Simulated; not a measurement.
# Cu on a Ga site in GaAs

What does a Cu on a Ga site cost in GaAs, and how do its neighbours move? It is set in a cell of 32 host atoms.

Method: DFT LDA, scalar-relativistic, plane waves, PAW.

**Experimental background.**

From a printed reference work, textbook, for a bulk crystal of GaAs at 298 K: lattice constant a 5.65325 ± 0.00002 Å.

The runs below are set against these values where they give the same quantity.

**1. The starting structure**

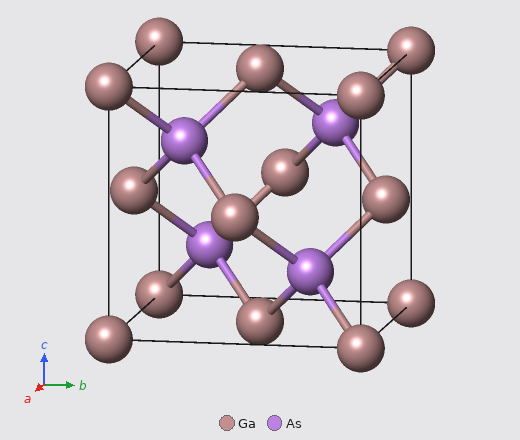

The starting structure, seen slightly off an axis (gallium pink, arsenic purple). Atoms on the faces are drawn again on the opposite ones. The cell drawn here is the conventional one.

Structure file:

```
Ga As
1.0
     0.00000    2.87509    2.87509
     2.87509    0.00000    2.87509
     2.87509    2.87509    0.00000
Ga As
1 1
Direct
  0.00000 0.00000 0.00000
  0.75000 0.75000 0.75000
```

The structure comes from the Materials Project (structure only).

**2. Quick check of gap, pressure and forces**

The input, input.yaml:

```yaml
crystal:
  lattice:
    - [0.0, 2.87509105, 2.87509105]
    - [2.87509105, 0.0, 2.87509105]
    - [2.87509105, 2.87509105, 0.0]
  atoms:
    - { symbol: Ga, position: [0.0, 0.0, 0.0] }
    - { symbol: As, position: [0.75, 0.75, 0.75] }
basis:
  ecutwfc: 420
kpoints:
  mp_grid: { grid: [6, 6, 6] }
hamiltonian:
  xc: lda
scf:
  occupations: { method: gaussian, width: 0.1 }
output:
  forces: true
  stress: true
  eigenvalues: true
```

Launch:

```sh
$ dft run input.yaml --threads 4 --pin off --max-ram 8192MiB --backend cpu --events-out ev --progress --plain --runs-dir out
```

Log (excerpt; [...] marks lines left out):

```text
Warning: RAYON_NUM_THREADS=4 ignored (pool sized by the plan → 4); use --threads N
[...]
Pseudopotentials: kind: paw
Pseudopotential: Ga, paw, valence charge 13, recommended cutoff 420 eV (normal), Ga.paw
Pseudopotential: As, paw, valence charge 15, recommended cutoff 420 eV (normal), As.paw
Functional definition: SPW92
[...]
Crystal: 2 atoms, lattice volume = 47.532 Å³
Basis set: ecut = 420 eV, 941 PW (Γ)
Bands: 18, of which v1, the nominal top of the filled ones, is band 14 counted from 1 (13 counted from 0)
Symmetry: 24 space group operations
Space group: F-43m (ITA 216), of the structure as read, at distance tolerance 3.6e-5 Å
k-points: 16 of 216 (time reversal used)
[...]
SCF converged after 6 iterations
Free energy (F): -8481.213051 eV
[...]
E sigma→0 (E₀):  -8481.212671 eV
Entropy (-TS):   -0.000761 eV (-0.381 meV/atom)
Fermi energy:    7.242201 eV
[...]
--- Forces (eV/Å), atoms counted from 1 ---
  atom   1  Ga    -0.00000000     0.00000000     0.00000000
  atom   2  As     0.00000000     0.00000000    -0.00000000
[...]
--- Stress (GPa, compression-positive) ---
       -4.667359      -0.000000      -0.000000
        0.000000      -4.667359       0.000000
        0.000000       0.000000      -4.667359
  P = ⅓ Tr σ = -4.6674 GPa (-46.674 kbar)
--- Band table (eV; the first three rows and the last of 16) ---
  k-point 0: bands = ["-28.0251", "-28.0251", "-28.0251", "-28.0168", "-28.0168", "-7.6140", "-7.6140", "-7.6140", "-7.5477", "-7.5477", "-5.2243", "7.1205", "7.2090", "7.2090", "7.2090", "10.8719", "10.8719", "10.8719"]
[...]
```

Run time: 2.4 s. Hardware: 4 threads of Intel Xeon at 2.70GHz, shared host; peak memory 0.34 GiB.

The probe gives pressure -4.7 GPa, largest force 0.00 eV/Å, gap on this mesh none (metal). By this gap the next run takes a mesh of 12×12×12.

**3. Full relaxation**

input.yaml, as its differences from that of step 2:

```diff
@@ -11,3 +11,3 @@
 kpoints:
-  mp_grid: { grid: [6, 6, 6] }
+  mp_grid: { grid: [12, 12, 12] }
 hamiltonian:
@@ -20 +20,10 @@
   eigenvalues: true
+  write_density: true
+  write_potential: true
+  elf: true
+  volumetric_format: npy
+relax:
+  adjacent_minimum: "off"
+  f_tol: 0.005
+  max_steps: 80
+  cell: { stress_tol: 0.05 }
```

Launch:

```sh
$ dft run input.yaml --threads 4 --pin off --max-ram 8192MiB --backend cpu --events-out ev --progress --plain --runs-dir out
```

Log:

```text
Warning: RAYON_NUM_THREADS=4 ignored (pool sized by the plan → 4); use --threads N
Engine: dft, x86_64-unknown-linux-gnu
[... 4 set-up lines as earlier in the session ...]
  exchange = slater_x
  correlation = pw_c
Crystal: 2 atoms, lattice volume = 47.532 Å³
Basis set: ecut = 420 eV, 941 PW (Γ)
Bands: 18, of which v1, the nominal top of the filled ones, is band 14 counted from 1 (13 counted from 0)
[... 2 set-up lines as earlier in the session ...]
k-points: 72 of 1728 (time reversal used)
Non-local potential: Ga, projectors of the file, l = 0: 2, l = 1: 2, l = 2: 3, l = 3: 1
Non-local potential: As, projectors of the file, l = 0: 2, l = 1: 2, l = 2: 3, l = 3: 1
PAW form: soft (Blöchl's): semilocal exchange-correlation on the pseudo side does not see the compensation charge
PAW frozen core: Ga, regenerated for the run's functional, and the local potential with it (the file was generated under x = pbe(κ = 0.804, μ = 0.2195149727645171), c = pbe(β = 0.06672455060314922))
PAW frozen core: As, regenerated for the run's functional, and the local potential with it (the file was generated under x = pbe(κ = 0.804, μ = 0.2195149727645171), c = pbe(β = 0.06672455060314922))
PAW one-centre angular grid: Ga, 590 points (default); XC on 64 Gauss nodes
PAW one-centre angular grid: As, 590 points (default); XC on 64 Gauss nodes
Initial density: superposition of atomic densities (neutral atoms: chi_scale 0, normalization atom), corrected by the library's trained network
Initial wavefunctions: pseudopotential atomic-orbital guess
Functional: x = slater, c = lda
SCF iter   1: F=—  HF=-8481.243874 eV  |F-HF|=—  |Δ(HF+E_count)|=         —  Δρ=5.30e-3  dr2=9.72e-3  ethr=1.77e-3  ⟨swp⟩=5.3  Hψ=6030  notcnv=0
preconditioner: auto → none  [insulator: Δε(μ)=0.676 eV  Ē_g=15.226 eV  σ=0.100 eV  W_gap=0.77  n_scr=14 (ndim 8)  ℏωp=22.9 eV  f_vac=0.105  D(μ)=0.03/eV (n_scr^D=0)  ε∞_Penn≈3.3]
SCF iter   2: F=—  HF=-8481.240563 eV  |F-HF|=—  |Δ(HF+E_count)|=   3.31e-3  Δρ=2.58e-3  dr2=1.31e-3  ethr=3.47e-5  ⟨swp⟩=2.2  Hψ=2557  notcnv=0
SCF iter   3: F=—  HF=-8481.240446 eV  |F-HF|=—  |Δ(HF+E_count)|=   1.17e-4  Δρ=8.04e-4  dr2=2.37e-4  ethr=4.69e-6  ⟨swp⟩=2.0  Hψ=1930  notcnv=0
SCF iter   4: F=—  HF=-8481.240373 eV  |F-HF|=—  |Δ(HF+E_count)|=   7.28e-5  Δρ=2.70e-4  dr2=1.53e-5  ethr=8.46e-7  ⟨swp⟩=2.0  Hψ=1943  notcnv=0
SCF iter   5: F=—  HF=-8481.240371 eV  |F-HF|=—  |Δ(HF+E_count)|=   2.31e-6  Δρ=2.01e-5  dr2=1.04e-7  ethr=5.46e-8  ⟨swp⟩=2.0  Hψ=1798  notcnv=0
SCF iter   6: F=-8481.240371 eV  HF=-8481.240371 eV  |F-HF|=2.54e-8  |Δ(HF+E_count)|=   4.13e-9  Δρ=7.24e-6  dr2=1.32e-8  ethr=3.57e-10  ⟨swp⟩=8.6  Hψ=9348  notcnv=0
SCF 1 converged in 6 iterations: F = -8481.240371 eV  dr2 = 1.32e-8
relax step   1: F+E_penalty+E_count = -8481.24037065 eV  Δ(F+E_penalty+E_count) = +0.000e0 eV  max|allowed force component| = 1.191e-16 eV/Å  Δτ_max = 0.0000 Å  P = -4.782 GPa  Ω = 47.532 Å³  (6 SCF iters, dr2 threshold 1.00e-7 eV, accepted)
Crystal: 2 atoms, lattice volume = 44.449 Å³
Basis set: ecut = 420 eV, 893 PW (Γ)
Initial density: handed on by an earlier stage of this run
Initial wavefunctions: those handed on with the density
iter 1 solved again at ethr=1.61e-5 eV; its pass at ethr=3.10e-3 eV (dr2=4.51e-3 eV) is discarded
SCF iter   1: F=—  HF=-8481.298339 eV  |F-HF|=—  |Δ(HF+E_count)|=         —  Δρ=2.81e-3  dr2=4.53e-3  ethr=1.61e-5  ⟨swp⟩=1.0  Hψ=7281  notcnv=0
preconditioner: auto → none  [insulator: Δε(μ)=0.412 eV  Ē_g=15.558 eV  σ=0.100 eV  W_gap=1.00  n_scr=14 (ndim 8)  ℏωp=23.6 eV  f_vac=0.053  D(μ)=0.00/eV (n_scr^D=0)  ε∞_Penn≈3.3]
SCF iter   2: F=—  HF=-8481.297070 eV  |F-HF|=—  |Δ(HF+E_count)|=   1.27e-3  Δρ=1.21e-3  dr2=6.31e-4  ethr=1.61e-5  ⟨swp⟩=2.0  Hψ=1487  notcnv=0
SCF iter   3: F=—  HF=-8481.296942 eV  |F-HF|=—  |Δ(HF+E_count)|=   1.28e-4  Δρ=2.55e-4  dr2=3.83e-5  ethr=2.25e-6  ⟨swp⟩=2.8  Hψ=2293  notcnv=0
SCF iter   4: F=—  HF=-8481.296923 eV  |F-HF|=—  |Δ(HF+E_count)|=   1.90e-5  Δρ=9.30e-5  dr2=1.77e-6  ethr=1.37e-7  ⟨swp⟩=2.0  Hψ=2304  notcnv=0
SCF iter   5: F=—  HF=-8481.296923 eV  |F-HF|=—  |Δ(HF+E_count)|=   1.04e-7  Δρ=2.79e-5  dr2=2.58e-7  ethr=7.14e-10  ⟨swp⟩=9.4  Hψ=10974  notcnv=0
SCF iter   6: F=-8481.296923 eV  HF=-8481.296923 eV  |F-HF|=4.69e-10  |Δ(HF+E_count)|=   1.68e-7  Δρ=5.28e-6  dr2=5.80e-9  ethr=7.14e-10  ⟨swp⟩=8.7  Hψ=8878  notcnv=0
SCF 2 converged in 6 iterations: F = -8481.296923 eV  dr2 = 5.80e-9
  Residual-converged pass: ⟨swp⟩=1.0  Hψ=1585  notcnv=0  max |occ|·‖R‖ = 7.1e-9 eV (tolerance 1.0e-8 eV)  dr2=5.80e-9  dr2_onsite=4.80e-9  max |Δocc| = 1.8e-11
relax step   2: F+E_penalty+E_count = -8481.29692325 eV  Δ(F+E_penalty+E_count) = -5.655e-2 eV  max|allowed force component| = 1.959e-17 eV/Å  Δτ_max = 0.0000 Å  P = -0.765 GPa  Ω = 44.449 Å³  energy of the carried Pulay correction = +5.232e-4 eV  (6 SCF iters, dr2 threshold 2.00e-7 eV, accepted)
Crystal: 2 atoms, lattice volume = 43.906 Å³
Basis set: ecut = 420 eV, 869 PW (Γ)
iter 1 solved again at ethr=5.95e-7 eV; its pass at ethr=3.10e-3 eV (dr2=1.66e-4 eV) is discarded
SCF iter   1: F=—  HF=-8481.298166 eV  |F-HF|=—  |Δ(HF+E_count)|=         —  Δρ=5.32e-4  dr2=1.63e-4  ethr=5.95e-7  ⟨swp⟩=2.0  Hψ=7231  notcnv=0
preconditioner: auto → none  [insulator: Δε(μ)=0.500 eV  Ē_g=15.604 eV  σ=0.100 eV  W_gap=1.00  n_scr=14 (ndim 8)  ℏωp=23.8 eV  f_vac=0.064  D(μ)=0.00/eV (n_scr^D=0)  ε∞_Penn≈3.3]
SCF iter   2: F=—  HF=-8481.298120 eV  |F-HF|=—  |Δ(HF+E_count)|=   4.52e-5  Δρ=2.31e-4  dr2=2.29e-5  ethr=5.83e-7  ⟨swp⟩=2.0  Hψ=1501  notcnv=0
SCF iter   3: F=—  HF=-8481.298116 eV  |F-HF|=—  |Δ(HF+E_count)|=   4.52e-6  Δρ=4.83e-5  dr2=1.39e-6  ethr=8.19e-8  ⟨swp⟩=2.5  Hψ=2359  notcnv=0
SCF iter   4: F=-8481.298115 eV  HF=-8481.298115 eV  |F-HF|=2.18e-8  |Δ(HF+E_count)|=   6.76e-7  Δρ=1.78e-5  dr2=6.45e-8  ethr=7.14e-10  ⟨swp⟩=9.3  Hψ=11391  notcnv=0
SCF 3 converged in 4 iterations: F = -8481.298115 eV  dr2 = 6.45e-8
relax step   3: F+E_penalty+E_count = -8481.29811520 eV  Δ(F+E_penalty+E_count) = -1.192e-3 eV  max|allowed force component| = 5.262e-17 eV/Å  Δτ_max = 0.0000 Å  P = +0.129 GPa  Ω = 43.906 Å³  energy of the carried Pulay correction = +6.189e-4 eV  (4 SCF iters, dr2 threshold 2.00e-7 eV, accepted)
[... 7 lines left out ...]
relax step   4: F+E_penalty+E_count = -8481.29813170 eV  Δ(F+E_penalty+E_count) = -1.650e-5 eV  max|allowed force component| = 4.221e-17 eV/Å  Δτ_max = 0.0000 Å  P = -0.003 GPa  Ω = 43.984 Å³  energy of the carried Pulay correction = +6.052e-4 eV  (3 SCF iters, dr2 threshold 4.14e-8 eV, accepted)
Initial wavefunctions: pseudopotential atomic-orbital guess (no wavefunctions were taken with the density)
iter 1 solved again at ethr=2.70e-7 eV; its pass at ethr=3.10e-3 eV (dr2=7.56e-5 eV) is discarded
SCF iter   1: F=—  HF=-8481.297563 eV  |F-HF|=—  |Δ(HF+E_count)|=         —  Δρ=6.01e-5  dr2=5.03e-7  ethr=2.70e-7  ⟨swp⟩=2.2  Hψ=8875  notcnv=0
preconditioner: auto → none  [insulator: Δε(μ)=0.486 eV  Ē_g=15.593 eV  σ=0.100 eV  W_gap=1.00  n_scr=14 (ndim 8)  ℏωp=23.8 eV  f_vac=0.068  D(μ)=0.00/eV (n_scr^D=0)  ε∞_Penn≈3.3]
SCF iter   2: F=—  HF=-8481.297563 eV  |F-HF|=—  |Δ(HF+E_count)|=   7.12e-7  Δρ=5.05e-5  dr2=4.69e-7  ethr=1.80e-9  ⟨swp⟩=2.0  Hψ=2302  notcnv=0
SCF iter   3: F=—  HF=-8481.297563 eV  |F-HF|=—  |Δ(HF+E_count)|=   1.64e-8  Δρ=9.30e-6  dr2=2.26e-8  ethr=1.68e-9  ⟨swp⟩=2.0  Hψ=1829  notcnv=0
SCF iter   4: F=—  HF=-8481.297563 eV  |F-HF|=—  |Δ(HF+E_count)|=   3.94e-8  Δρ=3.42e-6  dr2=3.01e-9  ethr=8.08e-11  ⟨swp⟩=2.0  Hψ=1953  notcnv=0
SCF iter   5: F=—  HF=-8481.297563 eV  |F-HF|=—  |Δ(HF+E_count)|=  8.08e-10  Δρ=8.65e-7  dr2=1.39e-10  ethr=1.07e-11  ⟨swp⟩=2.0  Hψ=2302  notcnv=0
SCF iter   6: F=-8481.297563 eV  HF=-8481.297563 eV  |F-HF|=1.82e-12  |Δ(HF+E_count)|=  7.28e-12  Δρ=1.65e-7  dr2=4.09e-12  ethr=1.00e-12  ⟨swp⟩=5.1  Hψ=5612  notcnv=0
SCF 5 converged in 6 iterations: F = -8481.297563 eV  dr2 = 4.09e-12
relax step   5: F+E_penalty+E_count = -8481.29756328 eV  Δ(F+E_penalty+E_count) = +5.684e-4 eV  max|allowed force component| = 2.570e-17 eV/Å  Δτ_max = 0.0000 Å  P = -0.006 GPa  Ω = 43.984 Å³  stress off target by 5.66e-3 GPa  SCF on the basis re-selected at this cell (its energy is not comparable with the rows above)  (6 SCF iters)
basis re-selected at this cell: Δ(F+E_penalty+E_count) = +5.684e-4 eV, ΔP = -0.003 GPa vs the last step (what re-selecting the basis moved, of the pressure what is left beyond the Pulay correction that the steps carried, after the strain that the cell walked since its last selection, with what the two solves' SCF thresholds leave and, on support functions, any second-order correction that the steps lacked; it is no measure of the basis error at this ecutwfc). The dense FFT grid was sized anew with the basis: this SCF ran on 27×27×27 points, the steps before it on 30×30×30, so part of this shift can come from that change (see relax.cell in the input reference). This SCF's stress stands 5.66e-3 GPa from its target on what of the cell is left free (relax.cell.stress_tol is 5.00e-2 GPa) and its largest allowed force component is 2.57e-17 eV/Å (relax.f_tol is 5.00e-3 eV/Å): within both
SCF converged after 6 iterations
Free energy (F): -8481.297563 eV
Harris-Foulkes:  -8481.297563 eV  (|F-HF|=1.82e-12)
Internal energy: -8481.297563 eV  (E = F + TS)
E sigma→0 (E₀):  -8481.297563 eV
Entropy (-TS):   -0.000000 eV (-0.000 meV/atom)
Fermi energy:    8.491611 eV
--- Per-component energies (eV) ---
  E_band       = -315.035914
  E_kinetic    = 220.937662
  E_local      = -3887.743093  (includes V_loc(G=0)·N_el)
  E_nonlocal   = -238.592239
  E_hartree    = 1958.217719
  E_xc         = -148.328585
  E_vxc        = -138.914596  (∫ρ·V_xc dr)
  E_paw        = -3666.630249  (= ΣΔE_a)
  E_vpaw       = -187.158934  (= ΣTr[D̂ρ^β])
  E_aug_tail   = -0.000107  (compensation charges beyond the density's cutoff)
  E_ewald      = -2722.962382
  E_core_change = 3.803710  (= ΣΔE_core)
  E_smearing   = -0.000000  (= −TS)
  E_closure    = 0.000000  (closes the sum)
  Σ components = -8481.297563   (vs F -8481.297563, Δ=0.00e0)
--- Forces (eV/Å), atoms counted from 1 ---
  atom   1  Ga    -0.00000000    -0.00000000     0.00000000
  atom   2  As     0.00000000     0.00000000    -0.00000000
  max |Σ_I F_I| component: 4.58e-17 eV/Å
--- Stress (GPa, compression-positive) ---
       -0.005659      -0.000000      -0.000000
       -0.000000      -0.005659       0.000000
       -0.000000       0.000000      -0.005659
  P = ⅓ Tr σ = -0.0057 GPa (-0.057 kbar)
--- Band table (eV; the first three rows and the last of 72) ---
  k-point 0: bands = ["-27.0886", "-27.0886", "-27.0886", "-27.0775", "-27.0775", "-6.7099", "-6.7099", "-6.7099", "-6.6250", "-6.6250", "-4.7399", "8.2379", "8.2379", "8.2379", "8.7242", "11.9334", "11.9334", "11.9334"]
  k-point 1: bands = ["-27.0886", "-27.0885", "-27.0885", "-27.0775", "-27.0775", "-6.7170", "-6.7081", "-6.7081", "-6.6252", "-6.6252", "-4.6549", "6.9846", "8.1186", "8.1186", "9.5834", "12.0872", "12.1085", "12.1085"]
  k-point 2: bands = ["-27.0885", "-27.0883", "-27.0883", "-27.0775", "-27.0775", "-6.7353", "-6.7034", "-6.7034", "-6.6253", "-6.6253", "-4.4074", "5.4494", "7.8399", "7.8399", "9.8334", "12.4977", "12.4977", "12.8979"]
  k-point 71: bands = ["-27.0883", "-27.0879", "-27.0866", "-27.0777", "-27.0768", "-6.8182", "-6.6758", "-6.6621", "-6.6368", "-6.6214", "-2.0660", "1.4370", "4.5555", "4.7462", "12.8914", "12.8993", "13.6262", "14.2068"]
--- Relaxed structure (4 steps of the walk, 4 accepted, 1 SCFs on fresh bases) ---
  F+E_penalty+E_count = -8481.29756328 eV   max|allowed force component| = 2.570e-17 eV/Å   (the final SCF, on the basis selected at the relaxed cell)
  cell:  # Å, volume = 43.9836 Å³
    - [-7.897826650988163e-34, 2.801690796002721, 2.801690796002721]
    - [2.801690796002721, 6.483860911859638e-33, 2.801690796002721]
    - [2.801690796002721, 2.801690796002721, 7.197212996465021e-33]
  atoms:
    - { symbol: Ga, position: [8.661176948750663e-34, -7.764531439856838e-34, -9.093799684559356e-34] }
    - { symbol: As, position: [0.7500000000000001, 0.7500000000000001, 0.7500000000000001] }
```

Run time: 20 s. Hardware: 4 threads of Intel Xeon at 2.70GHz, shared host; peak memory 0.46 GiB.

Step by step:

```
step  energy from step 1 (eV/cell)  largest force component (eV/Å)  pressure (GPa)  volume (Å³)
   1                        0.0000                          0.0000           -4.78        47.53
   2                       -0.0566                          0.0000           -0.77        44.45
   3                       -0.0577                          0.0000            0.13        43.91
   4                       -0.0578                          0.0000            0.00        43.98
   5                       -0.0572                          0.0000           -0.01        43.98
```

Step 1 is the start. Step 5 repeats the geometry before it on a plane-wave basis chosen anew for that cell, so its energy need not be comparable with the rows above.

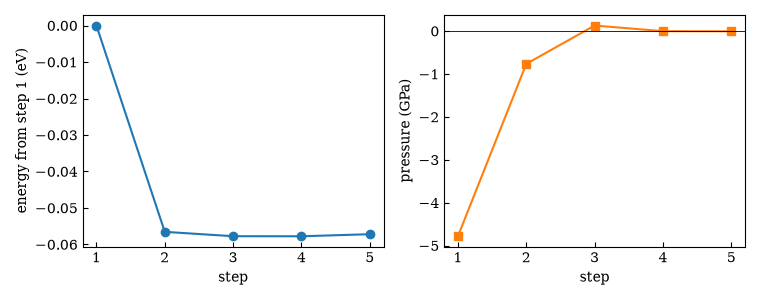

Energy and pressure along the relaxation.

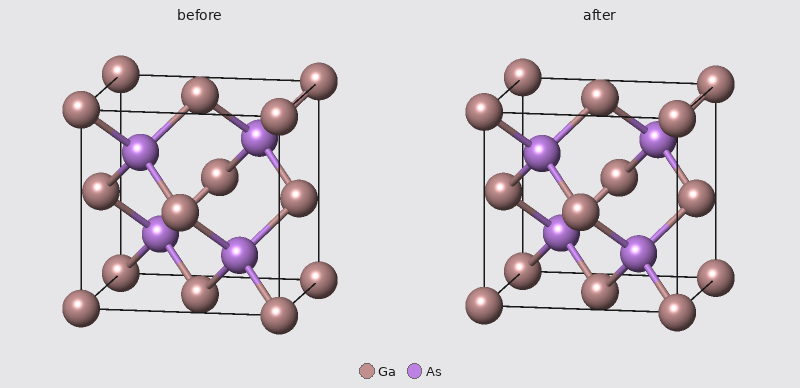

Before and after, at one scale.

Lengths and angles in the start's conventional setting:

|  | before | after | change |
| --- | --- | --- | --- |
| a (Å) | 5.750 | 5.603 | -2.6 % |
| b (Å) | 5.750 | 5.603 | -2.6 % |
| c (Å) | 5.750 | 5.603 | -2.6 % |
| volume (Å³/atom) | 23.77 | 21.99 | -7.5 % |
| shortest distance (Å) | 2.490 | 2.426 | -2.6 % |
| space group (0.01 Å) | F-43m | F-43m | same |

Forces and stress were held to the start's 24 operations: a distortion of lower symmetry was not tested.

Axes a, b and c in the maps are those of this run's conventional cell (a, b, c = 5.603, 5.603, 5.603 Å).

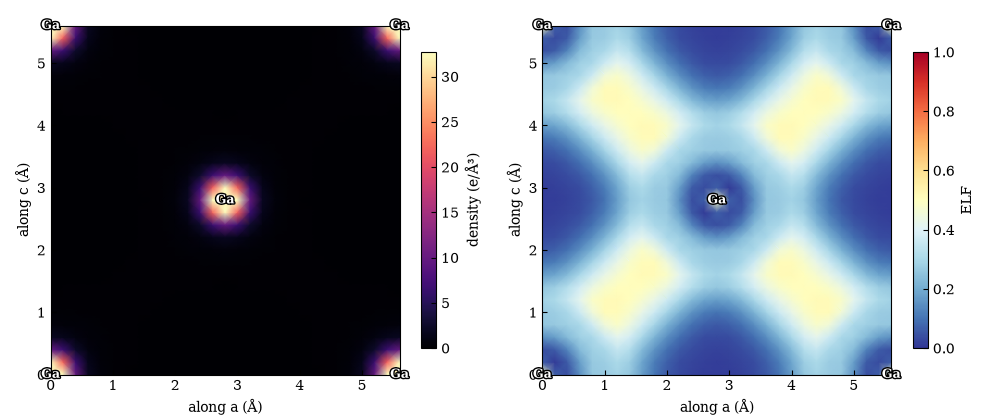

Density (left) and ELF (right) in a lattice plane of the grid's cell (edges 5.60 and 5.60 Å, at 0.000 of the third edge), which holds Ga. Only atoms in the plane are labelled; the density scale stops at 32.71 e/Å³. Both are smooth fields of the valence electrons: close to the nuclei they are not physical.

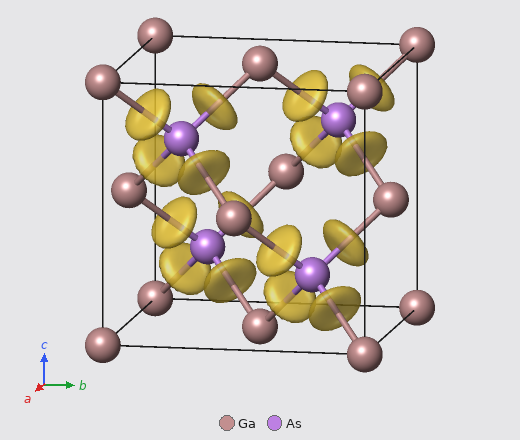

Surface of ELF = 0.70, drawn in one cell.

Outside the cores ELF peaks at 0.76 on the As–Ga line, 1.0 Å from As.

**4. Relaxation repeated from the new cell**

The input, input.yaml:

```yaml
crystal:
  lattice:
    - [0.0, 2.801690796, 2.801690796]
    - [2.801690796, 0.0, 2.801690796]
    - [2.801690796, 2.801690796, 0.0]
  atoms:
    - { symbol: Ga, position: [0.0, 0.0, 0.0] }
    - { symbol: As, position: [0.75, 0.75, 0.75] }
basis:
  ecutwfc: 420
kpoints:
  mp_grid: { grid: [12, 12, 12] }
hamiltonian:
  xc: lda
scf:
  occupations: { method: gaussian, width: 0.02 }
output:
  forces: true
  stress: true
  eigenvalues: true
relax:
  adjacent_minimum: "off"
  f_tol: 0.005
  max_steps: 80
  cell: { stress_tol: 0.05 }
```

Launch:

```sh
$ dft run input.yaml --threads 4 --pin off --max-ram 8192MiB --backend cpu --events-out ev --progress --plain --runs-dir out
```

Log (excerpt; [...] marks lines left out):

```text
Warning: RAYON_NUM_THREADS=4 ignored (pool sized by the plan → 4); use --threads N
[...]
[... 4 set-up lines as earlier in the session ...]
[...]
Crystal: 2 atoms, lattice volume = 43.984 Å³
Basis set: ecut = 420 eV, 869 PW (Γ)
[...]
--- Relaxed structure (1 steps of the walk, 1 accepted, 1 SCFs on fresh bases) ---
  F+E_penalty+E_count = -8481.29756326 eV   max|allowed force component| = 1.110e-16 eV/Å   (the final SCF, on the basis selected at the relaxed cell)
  cell:  # Å, volume = 43.9836 Å³
    - [0.0, 2.801690796, 2.801690796]
    - [2.801690796, 0.0, 2.801690796]
    - [2.801690796, 2.801690796, 0.0]
  atoms:
    - { symbol: Ga, position: [0.0, 0.0, 0.0] }
    - { symbol: As, position: [0.7500000000000001, 0.7500000000000001, 0.7500000000000001] }
```

Run time: 6.8 s. Hardware: 4 threads of Intel Xeon at 2.70GHz, shared host; peak memory 0.43 GiB.

The steps of the relaxation:

```
step  E - E(step 1) (eV/cell)  largest force component (eV/Å)  pressure (GPa)  volume (Å³)
   1                   0.0000                          0.0000           -0.01        43.98
   2                   0.0000                          0.0000           -0.01        43.98
```

Step 1 is the start. Step 2 repeats the geometry before it on a plane-wave basis chosen anew for that cell, so its energy need not be comparable with the rows above.

Lengths and angles in the start's conventional setting:

|  | before | after | change |
| --- | --- | --- | --- |
| a (Å) | 5.603 | 5.603 | 0.0 % |
| b (Å) | 5.603 | 5.603 | 0.0 % |
| c (Å) | 5.603 | 5.603 | 0.0 % |
| volume (Å³/atom) | 21.99 | 21.99 | 0.0 % |
| shortest distance (Å) | 2.426 | 2.426 | 0.0 % |
| space group (0.01 Å) | F-43m | F-43m | same |

Forces and stress were held to the start's 24 operations: a distortion of lower symmetry was not tested.

(Part 1 of 3 ends here.)
